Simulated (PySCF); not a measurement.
**triplet IBr: levels of theory compared**

Wanted: a comparison of 3 runs (UHF/STO-3G, UHF/3-21G, USCS-MP2/def2-TZVP) of triplet IBr. The job is set up through a Python script.

Program for the calculation: PySCF 2.14.0.

9 further runs of the same task are left out: 2 that didn't finish, 7 set aside as unsound or not needed.

**Experimental background.**

Iodine monobromide is a heteronuclear diatomic interhalogen; the values below refer to the gas-phase molecule.

The equilibrium I–Br distance from microwave spectroscopy is 2.4691 Å [7]. A compiled bond length of 2.485 Å [8] is an older value and is too long for the equilibrium distance.

Compiled values for the dissociation of IBr into iodine and bromine atoms are 41.9 kcal/mol [4] and 1.82 eV [6], which are equal within rounding. The first is listed for 298 K but matches the dissociation energy at 0 K; the bond enthalpy at 298 K is higher by roughly 0.6 kcal/mol. An experimental bond energy of 42.8 kcal/mol is also tabulated [5], 0.9 kcal/mol above the first.

The compiled standard enthalpy of formation of the gas is 9.76 kcal/mol [1], or 40.8 kJ/mol at 298.15 K [3], the same value in different units. At 0 K it is 11.91 ± 0.02 kcal/mol [2]. The two temperatures imply different reference states, since bromine is conventionally liquid at 298 K but solid at 0 K, so the values are not interchangeable.

X-ray absorption was recorded through the ion yield from an effusive jet of IBr, using synchrotron radiation. The pre-edge resonance at the Br K-edge, a transition from Br 1s to the 4pσ* orbital, lies at about 13474 eV, roughly 1 eV higher than in Br₂ and 2 eV lower than in CF₃Br [9]. The I K-edge has its inflection point at about 33165 eV, on an energy scale calibrated at the Xe K-edge; it is broadened by a lifetime width of about 10 eV and by pre-edge resonances [9]. Neither energy is a direct measure of a 1s ionization energy.

Sources

[1] a printed reference work, on standard formation enthalpies of inorganic substances
[2] a printed reference work, on enthalpies of formation of small gas molecules
[3] a printed reference work, on standard thermodynamic properties of inorganic substances
[4] a printed reference work, on bond dissociation energies of gaseous molecules
[5] a printed reference work, on polar covalence and bond energies of gaseous halides
[6] a printed reference work, on electron affinities and diatomic molecule dissociation energies
[7] a printed reference work, on gas-phase molecular structures of inorganic compounds
[8] a printed reference work, on equilibrium geometries of small main-group molecules
[9] "X-ray induced electron and ion fragmentation dynamics in IBr" (2023, arXiv:2302.02495)

The runs below aren't set against these values.

### 1 The structure to begin with

IBr has 2 atoms, charge 0, and is taken as a triplet. As SMILES of the parent species, `BrI`. Geometry: relaxed at PBE0-D4/def2-TZVP. That shape belongs to the parent species and isn't relaxed for this state.

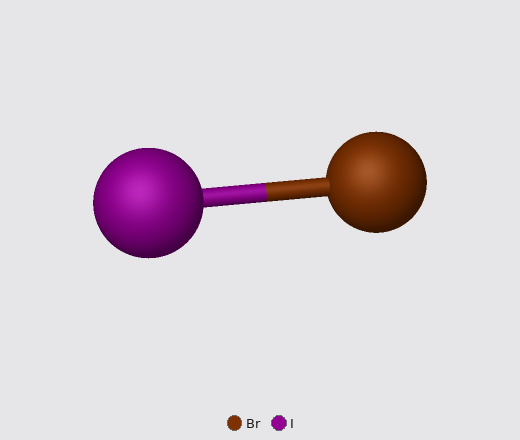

The structure, seen from a chosen angle (bromine brown, iodine purple).

### 2 A single-point energy at UHF/STO-3G (run 1)

File run.py:

```python
from pyscf import gto

mol = gto.Mole()
mol.atom = '''
Br     0.000000     0.000000    -0.005461
I      0.000000     0.000000     4.650351
'''
mol.spin = 2
mol.max_memory = 1860
mol.charge = 0
mol.verbose = 3
mol.basis = 'sto-3g'
mol.unit = 'bohr'
mol.build()

myscf = mol.UHF()
myscf.conv_tol = 1e-10
myscf.kernel()
if not myscf.converged:
    myscf = myscf.newton().run(myscf.mo_coeff, myscf.mo_occ)

energy = myscf.e_tot
print('E = %.10f Eh' % energy)
```

Started as:

```bash
$ OMP_NUM_THREADS=1 python run.py
```

The program printed:

```text
converged SCF energy = -9395.24680277638  <S^2> = 2  2S+1 = 3
E = -9395.2468027764 Eh
```

Wall time 1 s (1 thread of Arm Neoverse V1, shared host); peak memory 0.12 GiB.

### 3 The energy at UHF/3-21G (run 2)

File calc.py:

```python
from pyscf import gto

mol = gto.M(
    atom='''
Br     0.000000     0.000000    -0.005461
I      0.000000     0.000000     4.650351
''',
    unit='bohr',
    max_memory=1860,
    spin=2,
    basis='3-21g',
    verbose=3,
)

mf = mol.UHF()
mf.conv_tol = 1e-10
mf.kernel()
if not mf.converged:
    mf = mf.newton().run(mf.mo_coeff, mf.mo_occ)

e_tot = mf.e_tot
print('Final energy', e_tot)
```

Started as:

```bash
$ OMP_NUM_THREADS=1 python calc.py
```

The program printed:

```text
WARN: HOMO -0.162742722580193 >= LUMO -0.346563262414126

converged SCF energy = -9447.26191592328  <S^2> = 2.0056334  2S+1 = 3.0037533
Final energy -9447.261915923278
```

It took 1.1 s on 1 thread of Arm Neoverse V1, shared host; peak memory 0.12 GiB.

### 4 A single-point energy at USCS-MP2/def2-TZVP (core potential) (run 3)

File input.py:

```python
from pyscf import gto, scf, mp

mol = gto.Mole()
mol.atom = '''
Br   0.000000   0.000000  -0.002890
I    0.000000   0.000000   2.460860
'''
mol.verbose = 3
mol.ecp = {'I': 'def2-svp'}
mol.basis = 'def2-tzvp'
mol.max_memory = 1860
mol.spin = 2
mol.build()

mf = scf.UHF(mol)
mf.conv_tol = 1e-10
mf.kernel()
if not mf.converged:
    mf = mf.newton().run(mf.mo_coeff, mf.mo_occ)

pt = mp.MP2(mf, frozen=13).run()
etot = mf.e_tot + 1.2 * pt.e_corr_os + pt.e_corr_ss / 3
print(f'total energy: {etot:.8f} hartree')
```

Started as:

```bash
$ OMP_NUM_THREADS=1 python input.py
```

The program printed:

```text
WARN: HOMO -0.625999769190185 >= LUMO -0.697235188130817

WARN: HOMO -0.0164981965562691 >= LUMO -0.024028411425134

converged SCF energy = -2869.01016758265  <S^2> = 2.0231752  2S+1 = 3.0154105
E(UMP2) = -2869.76402149222  E_corr = -0.75385390956858
E(SCS-UMP2) = -2869.68379198538  E_corr = -0.673624402729604
total energy: -2869.68379199 hartree
```

Run time: 6.3 s. Hardware: 1 thread of Arm Neoverse V1, shared host; peak memory 0.27 GiB.

### 5 The series

```csv
run,level,core potential,frozen core orbitals,energy (Eh),dipole moment (D) of the reference,HOMO energy (eV),LUMO energy (eV),wall time
1,UHF/STO-3G,–,–,-9395.246803,1.28,-4.52,0.76,1 s
2,UHF/3-21G,–,–,-9447.261916,2.12,-8.06,-2.24,1.1 s
3,USCS-MP2/def2-TZVP (core potential),def2-svp,13,-2869.683792,2.16,-8.25,-1.97,6.3 s
```

### 6 Results

| quantity | value |
| --- | --- |
| run 3: total energy | -2869.68379 Eh |
| run 3: dipole moment (Hartree–Fock density) | 2.16 D |
| run 3: HOMO energy (Hartree–Fock orbitals) (highest over α and β) | -8.25 eV |
| run 3: LUMO energy (Hartree–Fock orbitals) (lowest over α and β) | -1.97 eV |
| run 3: correlation energy (13 core orbitals frozen) | -673.6 mEh |
| run 3: ⟨S²⟩ of the reference determinant | 2.023 |

In words: Some runs of one species differ in core potentials or relativity; totals across that change don't compare. In run 1 the basis is minimal, so the values are rough. In runs 1, 2 relativity is left out where basis or elements ask for it. All runs together took 8.4 s, the longest 6.3 s.
